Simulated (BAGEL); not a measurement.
# One shape, several levels: BH (SMILES [BH])

We compute a comparison of 4 runs (B3LYP/6-31G*, PBE0/def2-SVP, RI-MP2/def2-SVPD) of BH. 

Program for the calculation: BAGEL 1.2.2.

8 further runs of the same task are left out: 4 that didn't finish, 4 set aside as unsound or not needed.

**Experimental background.**

The sharpest test is rotational. For ¹¹BH in its ground state, X¹Σ⁺ (v=0), the J=1–0 transition lies at 708309.211 MHz with hyperfine structure removed, uncertain by 9 kHz [5]. It was measured by millimetre-wave spectroscopy with fluorescence detection, in a supersonic beam made by photodissociating diborane in argon [5]. The frequency is close to 2B₀, not B₀ itself.

The same work gives ground-state ¹¹B constants: a quadrupole coupling eq₀Q of −6.43 ± 0.05 MHz and a nuclear spin-rotation constant of 0.410 ± 0.005 MHz [5]. Both test a calculation to about 1%.

Constants for the excited A¹Π (v=0) state come from fitting six components to the optical R(0) line [5] and are much coarser. The ¹¹B quadrupole couplings are eq₀Q = 30 ± 6 MHz and eq₂Q = −27 ± 6 MHz [5], good only for a rough comparison, and the sign and size of eq₂Q depend on the convention used to define it. The nuclear spin–electron orbital constants are 108 ± 11 MHz for ¹¹B and 36 ± 5 MHz for ¹H [5].

Reference works give a bond length of 1.232 Å [4] or 1.233 Å [6], and a harmonic frequency ωₑ of 2366.9 cm⁻¹ [4]. The latter compares directly with a computed harmonic frequency, not with an observed fundamental.

The compiled thermochemistry is looser. The standard enthalpy of formation of the gas is given as 443 ± 8 kJ/mol [1]; an older figure is 449.61 kJ/mol at 298 K [2, 3], with 446.4 kJ/mol at 0 K [3]. The older 298 K figure falls within the uncertainty of the first, so these values cannot separate methods that differ by a few kJ/mol.

The compiled bond enthalpy at 298 K is 79 ± 1 kcal/mol [7], and the atomization energy is 79.1 kcal/mol [8]. Both are old and appear low, since later work gives about 82 kcal/mol.

Zero-point motion, absent from a static calculation, lowers the dissociation energy by roughly 3 kcal/mol and the rotational frequency by roughly 2%.

Sources

[1] a printed reference work, on thermochemical and electrochemical data tables
[2] a printed reference work, on thermochemical data of aluminium and boron compounds
[3] a printed reference work, on gas-phase heats of formation of small molecules
[4] a printed reference work, on ab initio calculations of small molecule properties
[5] "Vibrational branching ratios and hyperfine structure of $^{11}$BH and its suitability for laser cooling" (2014, arXiv:1404.6174)
[6] a printed reference work, on bond force constants and lengths of diatomic molecules
[7] a printed reference work, on ionic radii and diatomic bond strengths tables
[8] a printed reference work, on bond energies and atomization of binary compounds

The runs below aren't set against these values.

**1. Starting point**

BH: 2 atoms, total charge 0, spin state singlet. As SMILES, `[BH]`. Geometry: the measured bond length.

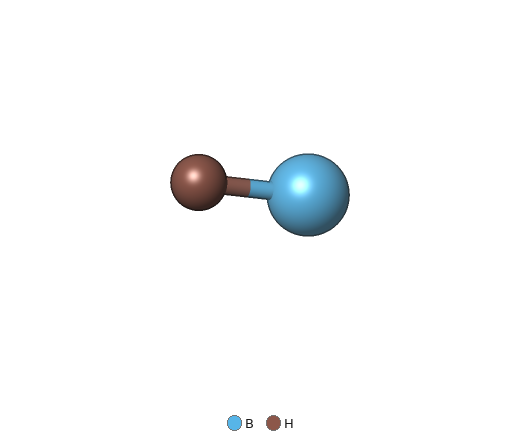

The structure, seen from a chosen angle (boron blue, hydrogen brown).

**2. Energy and forces at B3LYP/6-31G(d) (density fitting with qzvpp-jkfit, spherical functions) (run 1)**

File dft.json:

```json
{ "bagel": [

{
  "title": "molecule",
  "basis": "6-31gs.json",
  "df_basis": "qzvpp-jkfit",
  "geometry": [
    { "atom": "B", "xyz": [  0.00000000,  0.00000000,  0.00000000 ] },
    { "atom": "H", "xyz": [  0.00000000,  0.00000000,  2.32889848 ] }
  ]
},
{
  "title": "force",
  "method": [
    {
      "title": "ks",
      "xc_func": "b3lyp"
    }
  ]
}

]}
```

The basis set 6-31G* is read from a file made from the Basis Set Exchange's data (not shown).

Launch:

```
$ BAGEL_NUM_THREADS=1 BAGEL dft.json > dft.out
```

Standard output:

```text
* using 1 threads per process

  ===============================================================
  ===============================================================

  *** Geometry ***

  { "atom" : "B", "xyz" : [      0.000000,      0.000000,      0.000000 ] },
  { "atom" : "H", "xyz" : [      0.000000,      0.000000,      2.328898 ] },

  Number of auxiliary basis functions:       93

  Since a DF basis is specified, we compute 2- and 3-index integrals:
    o Being stored without compression. Storage requirement is 0.000 GB

  Number of basis functions:       16
  Number of electrons      :        6

    * METHOD: MOLECULE                             0.01

  The gradients will be computed analytically.

  *** Kohn-Sham DFT ***

    * Removing 1477 points whose weight is below 1.00e-10
    * Grid points: 28335

  === Nuclear Repulsion ===
     2.1469377231

       - DIIS with orbital gradients will be used.

  === KS iteration (b3lyp / 6-31gs.json) ===
      0        -23.67461789          0.12910342           0.01
      1        -25.01325583          0.06350483           0.01
      2        -25.24165977          0.02818538           0.01
      3        -25.28689994          0.00364234           0.01
      4        -25.28731644          0.00012913           0.01
      5        -25.28731737          0.00001149           0.02
      6        -25.28731738          0.00000100           0.01
      7        -25.28731738          0.00000006           0.01
      8        -25.28731738          0.00000000           0.01
    * SCF iteration converged.

    * Permanent dipole moment:
           (   -0.000000,    -0.000000,    -0.519343) a.u.

  * Nuclear energy gradient

    o Atom   0
        x          0.0000000000
        y          0.0000000000
        z          0.0047200501
    o Atom   1
        x         -0.0000000000
        y         -0.0000000000
        z         -0.0047200424
  * Gradient computed with                              0.10

    * METHOD: FORCE                                0.24

  ===============================================================
```

Wall time 0.58 s (1 thread of Intel Xeon 6975P-C (Granite Rapids), shared host); peak memory 0.15 GiB.

**3. A single-point energy at B3LYP/6-31G(d) (density fitting with qzvpp-jkfit, Cartesian functions) (run 2)**

File input.json:

```json
{ "bagel" : [

{
  "title" : "molecule",
  "basis" : "6-31gs.json",
  "df_basis" : "qzvpp-jkfit",
  "angstrom" : true,
  "cartesian" : true,
  "geometry" : [
    { "atom" : "B", "xyz" : [    0.000000,    0.000000,    0.000000 ] },
    { "atom" : "H", "xyz" : [    0.000000,    0.000000,    1.232400 ] }
  ]
},
{ "title" : "ks", "xc_func" : "b3lyp" },
{ "title" : "print", "file" : "orbitals.molden", "orbitals" : true }

]}
```

The basis set 6-31G* is read from a file made from the Basis Set Exchange's data (not shown).

Launch:

```
$ BAGEL_NUM_THREADS=1 BAGEL input.json > input.out
```

Standard output:

```text
* using 1 threads per process

  ===============================================================
  ===============================================================

  Cartesian basis functions are used
  *** Geometry ***

  { "atom" : "B", "xyz" : [      0.000000,      0.000000,      0.000000 ] },
  { "atom" : "H", "xyz" : [      0.000000,      0.000000,      2.328898 ] },

  Number of auxiliary basis functions:      109

  Since a DF basis is specified, we compute 2- and 3-index integrals:
    o Being stored without compression. Storage requirement is 0.000 GB

  Number of basis functions:       17
  Number of electrons      :        6

    * METHOD: MOLECULE                             0.01

  *** Kohn-Sham DFT ***

    * Removing 1477 points whose weight is below 1.00e-10
    * Grid points: 28335

  === Nuclear Repulsion ===
     2.1469377259

       - DIIS with orbital gradients will be used.

  === KS iteration (b3lyp / 6-31gs.json) ===
      0        -23.41342087          0.12406729           0.02
      1        -24.98162494          0.05927604           0.01
      2        -25.20702580          0.04096632           0.01
      3        -25.28730240          0.00318193           0.01
      4        -25.28784020          0.00022758           0.01
      5        -25.28784220          0.00002247           0.01
      6        -25.28784222          0.00000196           0.01
      7        -25.28784222          0.00000022           0.01
      8        -25.28784222          0.00000002           0.01
      9        -25.28784222          0.00000000           0.01
    * SCF iteration converged.

    * Permanent dipole moment:
           (   -0.000000,    -0.000000,    -0.520051) a.u.

    * METHOD: KS                                   0.15

    * METHOD: PRINT                                0.00

  ===============================================================
```

Wall time 0.5 s (1 thread of Intel Xeon 6975P-C (Granite Rapids), shared host); peak memory 0.15 GiB.

**4. Energy and forces at PBE0/def2-SVP (density fitting with qzvpp-jkfit) (run 3)**

File job.json:

```json
{ "bagel" : [

{
  "title" : "molecule",
  "basis" : "svp",
  "df_basis" : "qzvpp-jkfit",
  "angstrom" : "false",
  "geometry" : [
    { "atom" : "B", "xyz" : [     0.00000000,     0.00000000,     0.00000000 ] },
    { "atom" : "H", "xyz" : [     0.00000000,     0.00000000,     2.32889848 ] }
  ]
},

{
  "title" : "force",
  "method" : [
    { "title" : "ks", "xc_func" : "pbe0" }
  ]
}

]}
```

Launch:

```
$ BAGEL_NUM_THREADS=1 BAGEL job.json > job.out
```

Standard output:

```text
* using 1 threads per process

  ===============================================================
  ===============================================================

  *** Geometry ***

  { "atom" : "B", "xyz" : [      0.000000,      0.000000,      0.000000 ] },
  { "atom" : "H", "xyz" : [      0.000000,      0.000000,      2.328898 ] },

  Number of auxiliary basis functions:       93

  Since a DF basis is specified, we compute 2- and 3-index integrals:
    o Being stored without compression. Storage requirement is 0.000 GB

  Number of basis functions:       19
  Number of electrons      :        6

    * METHOD: MOLECULE                             0.01

  The gradients will be computed analytically.

  *** Kohn-Sham DFT ***

    * Removing 1477 points whose weight is below 1.00e-10
    * Grid points: 28335

  === Nuclear Repulsion ===
     2.1469377231

       - DIIS with orbital gradients will be used.

  === KS iteration (pbe0 / svp) ===
      0        -23.80223722          0.10581866           0.02
      1        -24.93943589          0.06874347           0.01
      2        -25.17271015          0.02822176           0.01
      3        -25.21726846          0.00267100           0.01
      4        -25.21759301          0.00034593           0.02
      5        -25.21759914          0.00001665           0.01
      6        -25.21759917          0.00000194           0.01
      7        -25.21759917          0.00000006           0.01
      8        -25.21759917          0.00000001           0.01
      9        -25.21759917          0.00000000           0.01
    * SCF iteration converged.

    * Permanent dipole moment:
           (    0.000000,    -0.000000,    -0.653345) a.u.

  * Nuclear energy gradient

    o Atom   0
        x         -0.0000000000
        y          0.0000000000
        z          0.0077464702
    o Atom   1
        x          0.0000000000
        y         -0.0000000000
        z         -0.0077464069
  * Gradient computed with                              0.14

    * METHOD: FORCE                                0.29

  ===============================================================
```

Wall time 0.62 s (1 thread of Intel Xeon 6975P-C (Granite Rapids), shared host); peak memory 0.15 GiB.

**5. Energy and gradient at RI-MP2/def2-SVPD (density fitting with qzvpp-jkfit, cc-pv5z-ri for correlation) (run 4)**

File mp2.json:

```json
{ "bagel" : [

{
  "title" : "molecule",
  "basis" : "def2-svpd.json",
  "df_basis" : "qzvpp-jkfit",
  "angstrom" : true,
  "geometry" : [
    { "atom" : "B", "xyz" : [    0.000000,    0.000000,    0.000000 ] },
    { "atom" : "H", "xyz" : [    0.000000,    0.000000,    1.232400 ] }
  ]
},
{
  "title" : "force",
  "method" : [
    {
      "title" : "mp2",
      "ncore" : 1,
      "aux_basis" : "cc-pv5z-ri"
    }
  ]
}

]}
```

The basis set def2-SVPD is read from a file made from the Basis Set Exchange's data (not shown).

Launch:

```
$ BAGEL_NUM_THREADS=1 BAGEL mp2.json > mp2.out
```

Standard output:

```text
* using 1 threads per process

  ===============================================================
  ===============================================================

  *** Geometry ***

  { "atom" : "B", "xyz" : [      0.000000,      0.000000,      0.000000 ] },
  { "atom" : "H", "xyz" : [      0.000000,      0.000000,      2.328898 ] },

  Number of auxiliary basis functions:       93

  Since a DF basis is specified, we compute 2- and 3-index integrals:
    o Being stored without compression. Storage requirement is 0.001 GB

  Number of basis functions:       28
  Number of electrons      :        6

    * METHOD: MOLECULE                             0.01

  The gradients will be computed analytically.

  *** RHF ***

  === Nuclear Repulsion ===
     2.1469377259

      * DIIS with orbital gradients will be used.

  === RHF iteration (def2-svpd.json) ===
      0        -25.08481439          0.00940095           0.00
      1        -25.09735601          0.00330305           0.00
      2        -25.09947737          0.00043655           0.00
      3        -25.09952947          0.00008198           0.00
      4        -25.09953186          0.00001190           0.00
      5        -25.09953191          0.00000150           0.00
      6        -25.09953191          0.00000022           0.00
      7        -25.09953191          0.00000002           0.00
      8        -25.09953191          0.00000000           0.00
    * SCF iteration converged.

    * Permanent dipole moment:
           (    0.000000,    -0.000000,    -0.715978) a.u.

  === DF-MP2 calculation ===

    * freezing 1 orbital
  Number of auxiliary basis functions:      284

  Since a DF basis is specified, we compute 2- and 3-index integrals:
    o Being stored without compression. Storage requirement is 0.002 GB

  Number of basis functions:       28
  Number of electrons      :        6

      MP2 correlation energy:   -0.0622282213

    * Permanent dipole moment: MP2 unrelaxed
           (    0.000000,    -0.000000,    -0.704473) a.u.

  === Z-vector iteration ===

      0     0.00010998634794           0.00
      1     0.00001783863154           0.00
      2     0.00000331446199           0.00
      3     0.00000050443811           0.00
      4     0.00000006766592           0.00
      5     0.00000000410398           0.00

    * Permanent dipole moment: MP2 relaxed
           (    0.000000,    -0.000000,    -0.648900) a.u.

  * Nuclear energy gradient

    o Atom   0
        x         -0.0000000000
        y          0.0000000000
        z          0.0010592077
    o Atom   1
        x          0.0000000000
        y         -0.0000000000
        z         -0.0010592077

    * METHOD: FORCE                                0.10

  ===============================================================
```

Run time: 0.44 s. Hardware: 1 thread of Intel Xeon 6975P-C (Granite Rapids), shared host; peak memory 0.15 GiB.

**6. The series**

| run | level | Cartesian functions | gradient kind | energy (Eh) | dipole moment (D) | largest force (eV/Å) | wall time |
| --- | --- | --- | --- | --- | --- | --- | --- |
| 1 | B3LYP/6-31G* (density fitting with qzvpp-jkfit, spherical functions) | no | analytic | -25.287317 | 1.32 | 0.243 | 0.58 s |
| 2 | B3LYP/6-31G* (density fitting with qzvpp-jkfit, Cartesian functions) | yes | – | -25.287842 | 1.32 | – | 0.5 s |
| 3 | PBE0/def2-SVP (density fitting with qzvpp-jkfit) | no | analytic | -25.217599 | 1.66 | 0.398 | 0.62 s |
| 4 | RI-MP2/def2-SVPD (density fitting with qzvpp-jkfit, cc-pv5z-ri for correlation) | no | analytic | -25.161760 | 1.65 | 0.054 | 0.44 s |

**7. Results**

```
                                                      quantity         value
                                           run 4: total energy  -25.16176 Eh
run 4: dipole moment (of the density that the program reports)        1.65 D
             run 4: correlation energy (1 core orbital frozen)     -62.2 mEh
                               run 4: largest force on an atom    0.054 eV/Å
```

**Reading.** The dipole moment (its size) runs from 1.32 D (B3LYP/6-31G*) to 1.66 D (PBE0/def2-SVP). The two ends differ in method and basis. Totals of different functionals can't be ranked against each other. All runs together took 2.1 s, the longest 0.62 s.
